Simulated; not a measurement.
# YbS (Fm-3m): from the first guess to the electronic structure

Task: find the zero-pressure cell of YbS (Fm-3m) and describe its electrons.

Computed with an electronic-structure code (DFT PBE+U (U_eff = 6 eV on Yb 4f), scalar-relativistic, plane waves, PAW, unless a step's input says otherwise).

**Experimental background.**

A printed reference work, data compilation, original work of 1971 reports, for a bulk crystal of YbS: lattice constant a 5.692 Å.

How close the calculation comes is told below.

### Step 1. The system as given

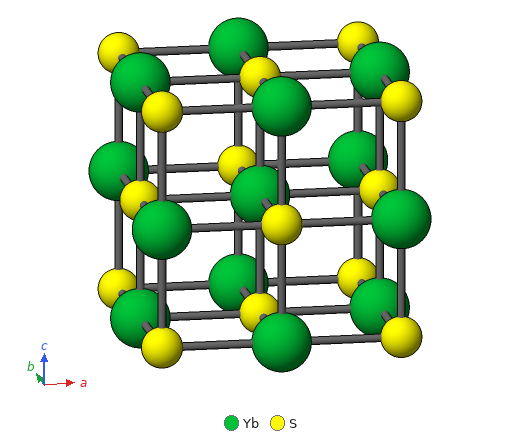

The starting structure, seen slightly off an axis (ytterbium green, sulfur yellow). Atoms on the faces are drawn again on the opposite ones. The cell drawn here is the conventional one.

As a file:

```
Yb S
1.0
     0.00000    2.83850    2.83850
     2.83850    0.00000    2.83850
     2.83850    2.83850    0.00000
Yb S
1 1
Direct
  0.50000 0.50000 0.50000
  0.00000 0.00000 0.00000
```

### Step 2. At the starting volume

input.yaml reads:

```yaml
crystal:
  lattice:
    - [0.0, 2.8385, 2.8385]
    - [2.8385, 0.0, 2.8385]
    - [2.8385, 2.8385, 0.0]
  atoms:
    - { symbol: Yb, position: [0.5, 0.5, 0.5] }
    - { symbol: S, position: [0.0, 0.0, 0.0] }
basis:
  ecutwfc: 420
  ecutrho_ratio: 4
kpoints:
  mp_grid: { grid: [10, 10, 10] }
hamiltonian:
  xc: pbe
  hubbard: { sites: [{ species: Yb, l: f, u_eff: 6.0 }] }
scf:
  occupations: { method: gaussian, width: 0.05 }
output:
  forces: true
  stress: true
  eigenvalues: true
  populations: true
  hubbard: { sites: [{ species: Yb, l: f }] }
```

The run is started by

```bash
$ dft run input.yaml --threads 2 --pin off --max-ram 5120MiB --backend cpu --events-out ev --progress --plain --runs-dir out
```

Log, shortened:

```text
Warning: RAYON_NUM_THREADS=2 ignored (pool sized by the plan → 2); use --threads N
Yb: projections on atomic orbitals take those of the free atom [Kr 4d10] 4f14 5s2 5p6 5d0 6s2, of charge +0.00 (hamiltonian.pseudopotentials.projection_atoms); the dataset's partial waves leave at most 1.5e-4 of an orbital's norm unspanned inside its sphere
S: projections on atomic orbitals take those of the free atom [Ne] 3s2 3p4, of charge +0.00 (hamiltonian.pseudopotentials.projection_atoms); the dataset's partial waves leave at most 1.6e-7 of an orbital's norm unspanned inside its sphere
[...]
Pseudopotentials: kind: paw
Pseudopotential: Yb, paw, valence charge 24, recommended cutoff 420 eV (normal), Yb.paw
Pseudopotential: S, paw, valence charge 6, recommended cutoff 420 eV (normal), S.paw
Functional definition: PBE
[...]
Crystal: 2 atoms, lattice volume = 45.740 Å³
Basis set: ecut = 420 eV, 893 PW (Γ), exchange–correlation on 54×54×54 points (8 copies of the dense FFT grid, shifted against one another)
Bands: 19, of which v1, the nominal top of the filled ones, is band 15 counted from 1 (14 counted from 0)
Symmetry: 48 space group operations
Space group: Fm-3m (ITA 225), of the structure as read, at distance tolerance 3.6e-5 Å
k-points: 47 of 1000
[...]
SCF iter   1: F=—  HF=-14701.302052 eV  |F-HF|=—  |Δ(HF+E_count)|=         —  Δρ=5.07e-2  dr2=1.32e0  ethr=3.10e-3  ⟨swp⟩=5.3  Hψ=4379  notcnv=0
[...]
SCF iter   9: F=-14700.993469 eV  HF=-14700.993469 eV  |F-HF|=8.09e-10  |Δ(HF+E_count)|=   8.94e-8  Δρ=2.28e-6  dr2=1.26e-9  ethr=3.33e-10  ⟨swp⟩=8.1  Hψ=5290  notcnv=0
[...]
SCF converged after 9 iterations
Free energy (F): -14700.993469 eV
[...]
E sigma→0 (E₀):  -14700.993469 eV
Fermi energy:    11.128715 eV
[...]
--- Forces (eV/Å), atoms counted from 1 ---
  atom   1  Yb     0.00000000    -0.00000000    -0.00000000
  atom   2  S     -0.00000000     0.00000000     0.00000000
[...]
--- Stress (GPa, compression-positive) ---
        1.028550      -0.000000      -0.000000
        0.000000       1.028550       0.000000
        0.000000       0.000000       1.028550
  P = ⅓ Tr σ = 1.0286 GPa (10.286 kbar)
--- Band table (eV; the first three rows and the last of 47) ---
  k-point 0: bands = ["-38.6985", "-11.2056", "-11.2056", "-11.2056", "-2.0897", "8.7657", "8.7657", "8.7657", "9.8166", "9.9620", "9.9620", "9.9620", "10.6542", "10.6542", "10.6542", "13.1335", "13.8455", "13.8455", "13.8455"]
[...]
Occupation matrices written to <dir>
--- Löwdin populations: 2 sites ---
  site symbol       q [e]
     0     Yb     23.8115
     1      S      6.1522
  spilling = 0.001212 (of n_electrons = 30.000000)
--- Occupation matrices: 1 shell (run DFT+U table (all-electron-ortho-atomic); ε = 9.56e-5) ---
  Yb0 f_4F: site group Oh (m-3m)
  Yb0 f_4F -      Tr n = 6.9744  λ = 0.995 0.995 0.995 0.997 0.997 0.997 0.997  [3× z3 0.33 (T1u 1.00) T1u(1.00) | 4× z(x2-y2) 0.25 (T2u 0.75) T2u(0.75)]
  Tr n, λ and their labels are of the run-group-symmetrised matrices; stabiliser: 96 of 96 elements of G0×{1,Θ} (closed), max defect 5.5e-15 at τ = 2.0e-5
```

It took 20 s on 2 threads of Intel Xeon at 2.50GHz (Skylake/Cascade Lake), shared host; peak memory 0.4 GiB.

In short: volume 22.870 Å³/atom, pressure 1.03 GPa, gap on the mesh 0.95 eV.

### Step 3. Stepping to 23.027 Å³/atom

input.yaml, as its differences from that of step 2:

```diff
@@ -2,5 +2,5 @@
   lattice:
-    - [0.0, 2.8385, 2.8385]
-    - [2.8385, 0.0, 2.8385]
-    - [2.8385, 2.8385, 0.0]
+    - [0.0, 2.8449730924, 2.8449730924]
+    - [2.8449730924, 0.0, 2.8449730924]
+    - [2.8449730924, 2.8449730924, 0.0]
   atoms:
```

The run is started by

```bash
$ dft run input.yaml --threads 2 --pin off --max-ram 5120MiB --backend cpu --events-out ev --progress --plain --runs-dir out
```

Log, shortened:

```text
Warning: RAYON_NUM_THREADS=2 ignored (pool sized by the plan → 2); use --threads N
Yb: projections on atomic orbitals take those of the free atom [Kr 4d10] 4f14 5s2 5p6 5d0 6s2, of charge +0.00 (hamiltonian.pseudopotentials.projection_atoms); the dataset's partial waves leave at most 1.5e-4 of an orbital's norm unspanned inside its sphere
S: projections on atomic orbitals take those of the free atom [Ne] 3s2 3p4, of charge +0.00 (hamiltonian.pseudopotentials.projection_atoms); the dataset's partial waves leave at most 1.6e-7 of an orbital's norm unspanned inside its sphere
[...]
[... 4 set-up lines as earlier in the session ...]
[...]
Crystal: 2 atoms, lattice volume = 46.054 Å³
[...]
        0.622457       0.000000      -0.000000
        0.000000       0.622457      -0.000000
       -0.000000       0.000000       0.622457
  P = ⅓ Tr σ = 0.6225 GPa (6.225 kbar)
--- Band table (eV; the first three rows and the last of 47) ---
  k-point 0: bands = ["-38.8028", "-11.3105", "-11.3105", "-11.3105", "-2.1591", "8.6774", "8.6774", "8.6774", "9.7186", "9.8618", "9.8618", "9.8618", "10.5471", "10.5471", "10.5471", "12.9975", "13.7597", "13.7597", "13.7597"]
[...]
Occupation matrices written to <dir>
--- Löwdin populations: 2 sites ---
  site symbol       q [e]
     0     Yb     23.8044
     1      S      6.1592
  spilling = 0.001213 (of n_electrons = 30.000000)
--- Occupation matrices: 1 shell (run DFT+U table (all-electron-ortho-atomic); ε = 1.92e-4) ---
  Yb0 f_4F: site group Oh (m-3m)
  Yb0 f_4F -      Tr n = 6.9751  λ = 0.995 0.995 0.995 0.997 0.997 0.997 0.997  [3× z3 0.33 (T1u 1.00) T1u(1.00) | 4× z(x2-y2) 0.25 (T2u 0.75) T2u(0.75)]
  Tr n, λ and their labels are of the run-group-symmetrised matrices; stabiliser: 96 of 96 elements of G0×{1,Θ} (closed), max defect 5.7e-15 at τ = 4.1e-5
```

It took 20 s on 2 threads of Intel Xeon at 2.50GHz (Skylake/Cascade Lake), shared host; peak memory 0.41 GiB.

Read off: volume 23.027 Å³/atom, pressure 0.62 GPa, mesh gap 0.98 eV.

### Step 4. Stepping to 23.279 Å³/atom

input.yaml, as its differences from that of step 3:

```diff
@@ -2,5 +2,5 @@
   lattice:
-    - [0.0, 2.8449730924, 2.8449730924]
-    - [2.8449730924, 0.0, 2.8449730924]
-    - [2.8449730924, 2.8449730924, 0.0]
+    - [0.0, 2.8553288529, 2.8553288529]
+    - [2.8553288529, 0.0, 2.8553288529]
+    - [2.8553288529, 2.8553288529, 0.0]
   atoms:
```

The run is started by

```bash
$ dft run input.yaml --threads 2 --pin off --max-ram 5120MiB --backend cpu --events-out ev --progress --plain --runs-dir out
```

Log, shortened:

```text
Warning: RAYON_NUM_THREADS=2 ignored (pool sized by the plan → 2); use --threads N
Yb: projections on atomic orbitals take those of the free atom [Kr 4d10] 4f14 5s2 5p6 5d0 6s2, of charge +0.00 (hamiltonian.pseudopotentials.projection_atoms); the dataset's partial waves leave at most 1.5e-4 of an orbital's norm unspanned inside its sphere
S: projections on atomic orbitals take those of the free atom [Ne] 3s2 3p4, of charge +0.00 (hamiltonian.pseudopotentials.projection_atoms); the dataset's partial waves leave at most 1.6e-7 of an orbital's norm unspanned inside its sphere
[...]
[... 4 set-up lines as earlier in the session ...]
[...]
Crystal: 2 atoms, lattice volume = 46.558 Å³
[...]
       -0.004614       0.000000      -0.000000
       -0.000000      -0.004614       0.000000
        0.000000       0.000000      -0.004614
  P = ⅓ Tr σ = -0.0046 GPa (-0.046 kbar)
--- Band table (eV; the first three rows and the last of 47) ---
  k-point 0: bands = ["-38.9686", "-11.4771", "-11.4771", "-11.4771", "-2.2687", "8.5374", "8.5374", "8.5374", "9.5627", "9.7025", "9.7025", "9.7025", "10.3774", "10.3774", "10.3774", "12.7827", "13.6238", "13.6238", "13.6238"]
[...]
Occupation matrices written to <dir>
--- Löwdin populations: 2 sites ---
  site symbol       q [e]
     0     Yb     23.7933
     1      S      6.1703
  spilling = 0.001215 (of n_electrons = 30.000000)
--- Occupation matrices: 1 shell (run DFT+U table (all-electron-ortho-atomic); ε = 9.05e-4) ---
  Yb0 f_4F: site group Oh (m-3m)
  Yb0 f_4F -      Tr n = 6.9761  λ = 0.995 0.995 0.995 0.998 0.998 0.998 0.998  [3× z3 0.33 (T1u 1.00) T1u(1.00) | 4× z(x2-y2) 0.25 (T2u 0.75) T2u(0.75)]
  Tr n, λ and their labels are of the run-group-symmetrised matrices; stabiliser: 96 of 96 elements of G0×{1,Θ} (closed), max defect 5.9e-15 at τ = 1.9e-4
```

It took 19 s on 2 threads of Intel Xeon at 2.50GHz (Skylake/Cascade Lake), shared host; peak memory 0.4 GiB.

This gives: volume 23.279 Å³/atom, pressure 0.00 GPa, gap on the mesh 1.04 eV.

### Step 5. Pressure against volume so far

```csv
step,level,mesh,relaxed,volume (Å³/atom),pressure (GPa)
2,PBE+U,10×10×10,nothing,22.870,1.03
3,PBE+U,10×10×10,nothing,23.027,0.62
4,PBE+U,10×10×10,nothing,23.279,0.00
```

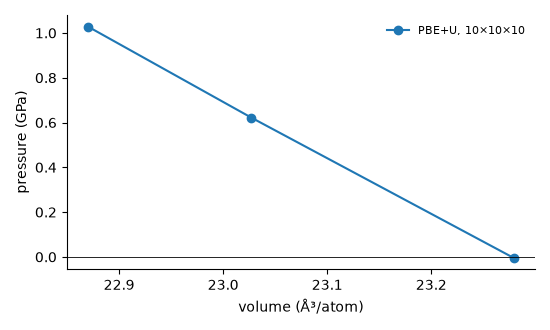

Pressure against volume, run by run.

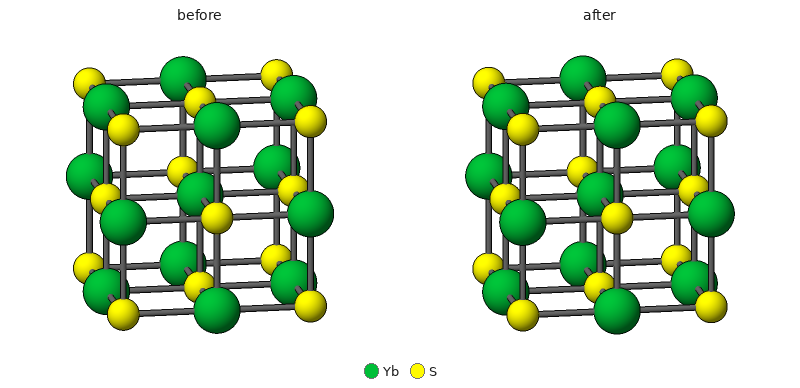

The structure before (left) and after (right), at one scale. Drawn in the start's conventional cell.

How the cell compares, before and after:

| cell as typed | before | after | change |
| --- | --- | --- | --- |
| a (Å) | 4.014 | 4.038 | +0.6 % |
| b (Å) | 4.014 | 4.038 | +0.6 % |
| c (Å) | 4.014 | 4.038 | +0.6 % |
| volume (Å³/atom) | 22.870 | 23.279 | +1.8 % |
| shortest distance (Å) | 2.838 | 2.855 | +0.6 % |
| space group | Fm-3m | Fm-3m | same |

(Part 1 of 2 ends here.)
